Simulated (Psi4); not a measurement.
**NO2 (nitrogen dioxide): UMP2/cc-pCVQZ (density fitting, density fitting for correlation, sweep point 7)**

Aim: the energy change on altering one bond length of NO2 (nitrogen dioxide) at UMP2/cc-pCVQZ (density fitting, density fitting for correlation, sweep point 7), from 2 runs. 

Program for the calculation: Psi4 1.11.

**What is known from experiment.**

Nitrogen dioxide is a bent molecule. In the gas phase, a compiled structure gives an N–O bond length of 1.188 ± 0.005 Å and an O–N–O angle of 134.10 ± 0.25° [4].

Its compiled enthalpy of formation from the elements, for the ideal gas at 0 K, is 8.59 ± 0.2 kcal/mol [1]. At 298 K, reference works give 34.23 ± 0.5 kJ/mol [2] and 7.93 kcal/mol [3]. The second of these is about 33 kJ/mol, so the two differ by roughly 1 kJ/mol, more than the uncertainty attached to the first. The molar heat capacity of the gas at constant volume is listed as 6.9 cal/(mol K) at room temperature [8].

The first adiabatic ionisation energy is 9.586 ± 0.002 eV [6] and the electron affinity 2.273 eV [7], both compiled values. The gas-phase proton affinity is tabulated as 591.0 kJ/mol [5]. For the oxygen 1s level, a compilation of gas-phase photoelectron data gives a binding energy of 541.3 eV [11].

The permanent electric dipole moment is listed as 0.316 × 10⁻¹⁸ esu cm, and the mean polarisability volume as 30.2 × 10⁻²⁵ cm³ [9].

In the near infrared, the ν₁+3ν₃ combination band of the main isotopologue, ¹⁶O¹⁴N¹⁶O, is centred at 5984.7 cm⁻¹, a value quoted from earlier work [10]. The same band of ¹⁸O¹⁴N¹⁸O was first observed at 5854 cm⁻¹, with a Fourier-transform spectrometer coupled to an optical cavity that lengthens the absorption path [10]. That measurement was made at room temperature on a gas mixture at a total pressure of 8.2 mbar, prepared by oxygen exchange between NO₂ and H₂¹⁸O [10]. Replacing both oxygen atoms thus lowers the band centre by about 131 cm⁻¹. Because of anharmonicity, both centres lie below the corresponding sums of harmonic wavenumbers.

Sources

[1] a printed reference work, on enthalpies of formation of small gas molecules
[2] a printed reference work, on thermodynamic properties of minerals and nitrogen compounds
[3] a printed reference work, on thermochemical properties of nickel, niobium and nitrogen compounds
[4] a printed reference work, on bond lengths and angles of inorganic molecules
[5] a printed reference work, on gas-phase proton affinities and ionisation energies
[6] a printed reference work, on ionisation energies of gas-phase atoms and small molecules
[7] a printed reference work, on electron affinities and ionization of atoms and molecules
[8] a printed reference work, on kinetic theory and specific heats of gases
[9] a printed reference work, on physical properties of adsorbate gases and vapors
[10] "Experimental observation of the ν1+3ν3 combination bands of 16O14N18O and 18O14N18O in the near infrared spectral region" (2024, doi:10.1016/j.heliyon.2024.e24853)
[11] a printed reference work, on core-level binding energies from photoelectron spectroscopy

The runs below aren't set against these values.

## (1) Starting point

The species is NO2 (3 atoms), meant as a doublet with charge 0. As SMILES, `[O]N=O`. The coordinates come from a GFN2-xTB relaxation.

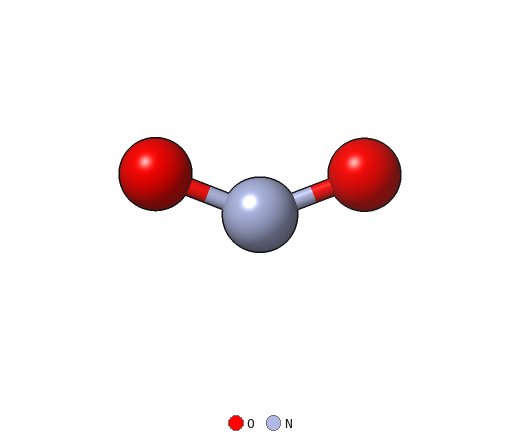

The structure, seen from a chosen angle (oxygen red, nitrogen light blue).

## (2) The energy at UMP2/cc-pCVQZ (density fitting, density fitting for correlation, sweep point 7)

The input, input.inp:

```
memory 1.6 GB

molecule geom {
  0 2
  O      0.38113886    -2.06433682    -0.00918407
  N     -0.46842531    -0.01585480    -0.25739960
  O      0.08726755     2.08019162     0.26658366
  units bohr
  symmetry c1
}

set globals {
  basis           cc-pCVQZ
  reference       uhf
  puream          true
  scf_type        df
  num_frozen_docc 0
  maxiter         150
}

energy('mp2')
```

Launch:

```bash
psi4 -i input.inp -o input.out -n 1
```

input.out:

```text
[...]
  Running in c1 symmetry.
[...]
  Nuclear repulsion =   65.567001279351032
[...]
  Multiplicity = 2
[...]
  Nalpha       = 12
  Nbeta        = 11
[...]
    Number of basis functions: 252
[...]
   @DF-UHF iter   1:  -204.03040346566573   -4.69238e-01   2.06846e-03 ADIIS/DIIS
[...]
   @DF-UHF iter  16:  -204.12914469960052   -2.10036e-11   9.69163e-09 DIIS
[...]
   @S^2 Observed:                7.688380973E-01
[...]
    Orbital Energies [Eh]
    ---------------------
    Alpha Occupied:
       1A    -20.684261     2A    -20.684117     3A    -15.875106
       4A     -1.687960     5A     -1.511074     6A     -0.967132
       7A     -0.843092     8A     -0.808316     9A     -0.773533
      10A     -0.602314    11A     -0.531776    12A     -0.490163
    Alpha Virtual:
      13A      0.083980    14A      0.275529    15A      0.309315
      16A      0.391737    17A      0.419846    18A      0.461516
      19A      0.515826    20A      0.540814    21A      0.571357
      22A      0.617496    23A      0.633898    24A      0.651309
      25A      0.764133    26A      0.828945    27A      0.835736
[...]
  @DF-UHF Final Energy:  -204.12914469960052
   => Energetics <=
    Nuclear Repulsion Energy =             65.5670012793510324
    One-Electron Energy =                -409.4719722963360482
    Two-Electron Energy =                 139.7758263173845137
    Total Energy =                       -204.1291446996005163
  UHF NO Occupations:
  HONO-2 :   10  A 1.9969580
  HONO-1 :   11  A 1.9949437
[...]
 Multipole Moments:
 ------------------------------------------------------------------------------------
     Multipole            Electronic (a.u.)      Nuclear  (a.u.)        Total (a.u.)
 ------------------------------------------------------------------------------------
 L = 1.  Multiply by 2.5417464519 to convert [e a0] to [Debye]
 Dipole X            :         -0.2406293            0.0020984           -0.2385310
 Dipole Y            :         -0.0062910            0.0000625           -0.0062285
 Dipole Z            :          0.0000000           -0.0000000            0.0000000
 Magnitude           :                                                    0.2386123
[...]
```

Run time: 3.3 s. Hardware: 1 thread of AMD EPYC 9R45 (Zen 5), shared host; peak memory 0.46 GiB.

## (3) The distorted shape

The input, calc.dat:

```
memory 1600 MB

molecule {
  0 2
  O      0.27001352    -2.48349508    -0.11396749
  N     -0.57955066    -0.43501306    -0.36218302
  O      0.08726755     2.08019162     0.26658366
  units bohr
  symmetry c1
}

set basis cc-pCVQZ
set reference uhf
set puream true
set scf_type df
set num_frozen_docc 0
set maxiter 150

energy_value = energy("mp2")
print_variables()
```

Launch:

```bash
psi4 -n 1 calc.dat calc.out
```

calc.out:

```text
[...]
  Running in c1 symmetry.
[...]
  Nuclear repulsion =   59.978273804639699
[...]
  Multiplicity = 2
[...]
  Nalpha       = 12
  Nbeta        = 11
[...]
    Number of basis functions: 252
[...]
   @DF-UHF iter   1:  -203.90819420185045   -9.02713e-01   2.41516e-03 ADIIS/DIIS
[...]
   @DF-UHF iter  37:  -204.07780617141395   -6.74163e-11   5.19977e-09 DIIS
[...]
   @S^2 Observed:                9.711616327E-01
[...]
    Orbital Energies [Eh]
    ---------------------
    Alpha Occupied:
       1A    -20.717309     2A    -20.687178     3A    -15.849619
       4A     -1.631360     5A     -1.415202     6A     -0.980009
       7A     -0.792585     8A     -0.785468     9A     -0.720331
      10A     -0.609827    11A     -0.549350    12A     -0.493545
    Alpha Virtual:
      13A      0.061572    14A      0.222785    15A      0.293152
      16A      0.383668    17A      0.415554    18A      0.429665
      19A      0.495422    20A      0.544172    21A      0.586246
      22A      0.599056    23A      0.641863    24A      0.649306
      25A      0.677694    26A      0.824391    27A      0.833413
[...]
  @DF-UHF Final Energy:  -204.07780617141395
   => Energetics <=
    Nuclear Repulsion Energy =             59.9782738046396986
    One-Electron Energy =                -398.6169562917386884
    Two-Electron Energy =                 134.5608763156850500
    Total Energy =                       -204.0778061714139540
  UHF NO Occupations:
  HONO-2 :   10  A 1.9743078
  HONO-1 :   11  A 1.9162276
[...]
 Multipole Moments:
 ------------------------------------------------------------------------------------
     Multipole            Electronic (a.u.)      Nuclear  (a.u.)        Total (a.u.)
 ------------------------------------------------------------------------------------
 L = 1.  Multiply by 2.5417464519 to convert [e a0] to [Debye]
 Dipole X            :         -0.0438924            0.0022917           -0.0416007
 Dipole Y            :         -0.3561200            0.0006134           -0.3555066
 Dipole Z            :          0.0000000           -0.0000000            0.0000000
 Magnitude           :                                                    0.3579323
[...]
```

Wall time 4.8 s (1 thread of AMD EPYC 9R45 (Zen 5), shared host); peak memory 0.46 GiB.

## (4) Results

At UMP2/cc-pCVQZ (density fitting, density fitting for correlation, sweep point 7):

```
                                                                   quantity          value
                                                  first shape: total energy  -205.01198 Eh
    first shape: HOMO energy (Hartree–Fock orbitals) (highest over α and β)      -13.34 eV
     first shape: LUMO energy (Hartree–Fock orbitals) (lowest over α and β)        1.32 eV
                                            first shape: correlation energy     -882.8 mEh
                             first shape: ⟨S²⟩ of the reference determinant          0.769
                                              distorted shape: total energy  -204.93601 Eh
distorted shape: HOMO energy (Hartree–Fock orbitals) (highest over α and β)      -12.80 eV
 distorted shape: LUMO energy (Hartree–Fock orbitals) (lowest over α and β)        1.25 eV
                                        distorted shape: correlation energy     -858.2 mEh
                         distorted shape: ⟨S²⟩ of the reference determinant          0.971
          energy change with the N2–O3 bond stretched from 1.181 to 1.417 Å       2.067 eV
```

In words: With the N2–O3 bond stretched from 1.181 to 1.417 Å the energy rises by 2.07 eV (48 kcal/mol). The first shape isn't relaxed at this level, so the change isn't measured from a minimum. ⟨S²⟩ (distorted shape) is 0.97 where a pure doublet has 0.75: the reference is spin-contaminated.
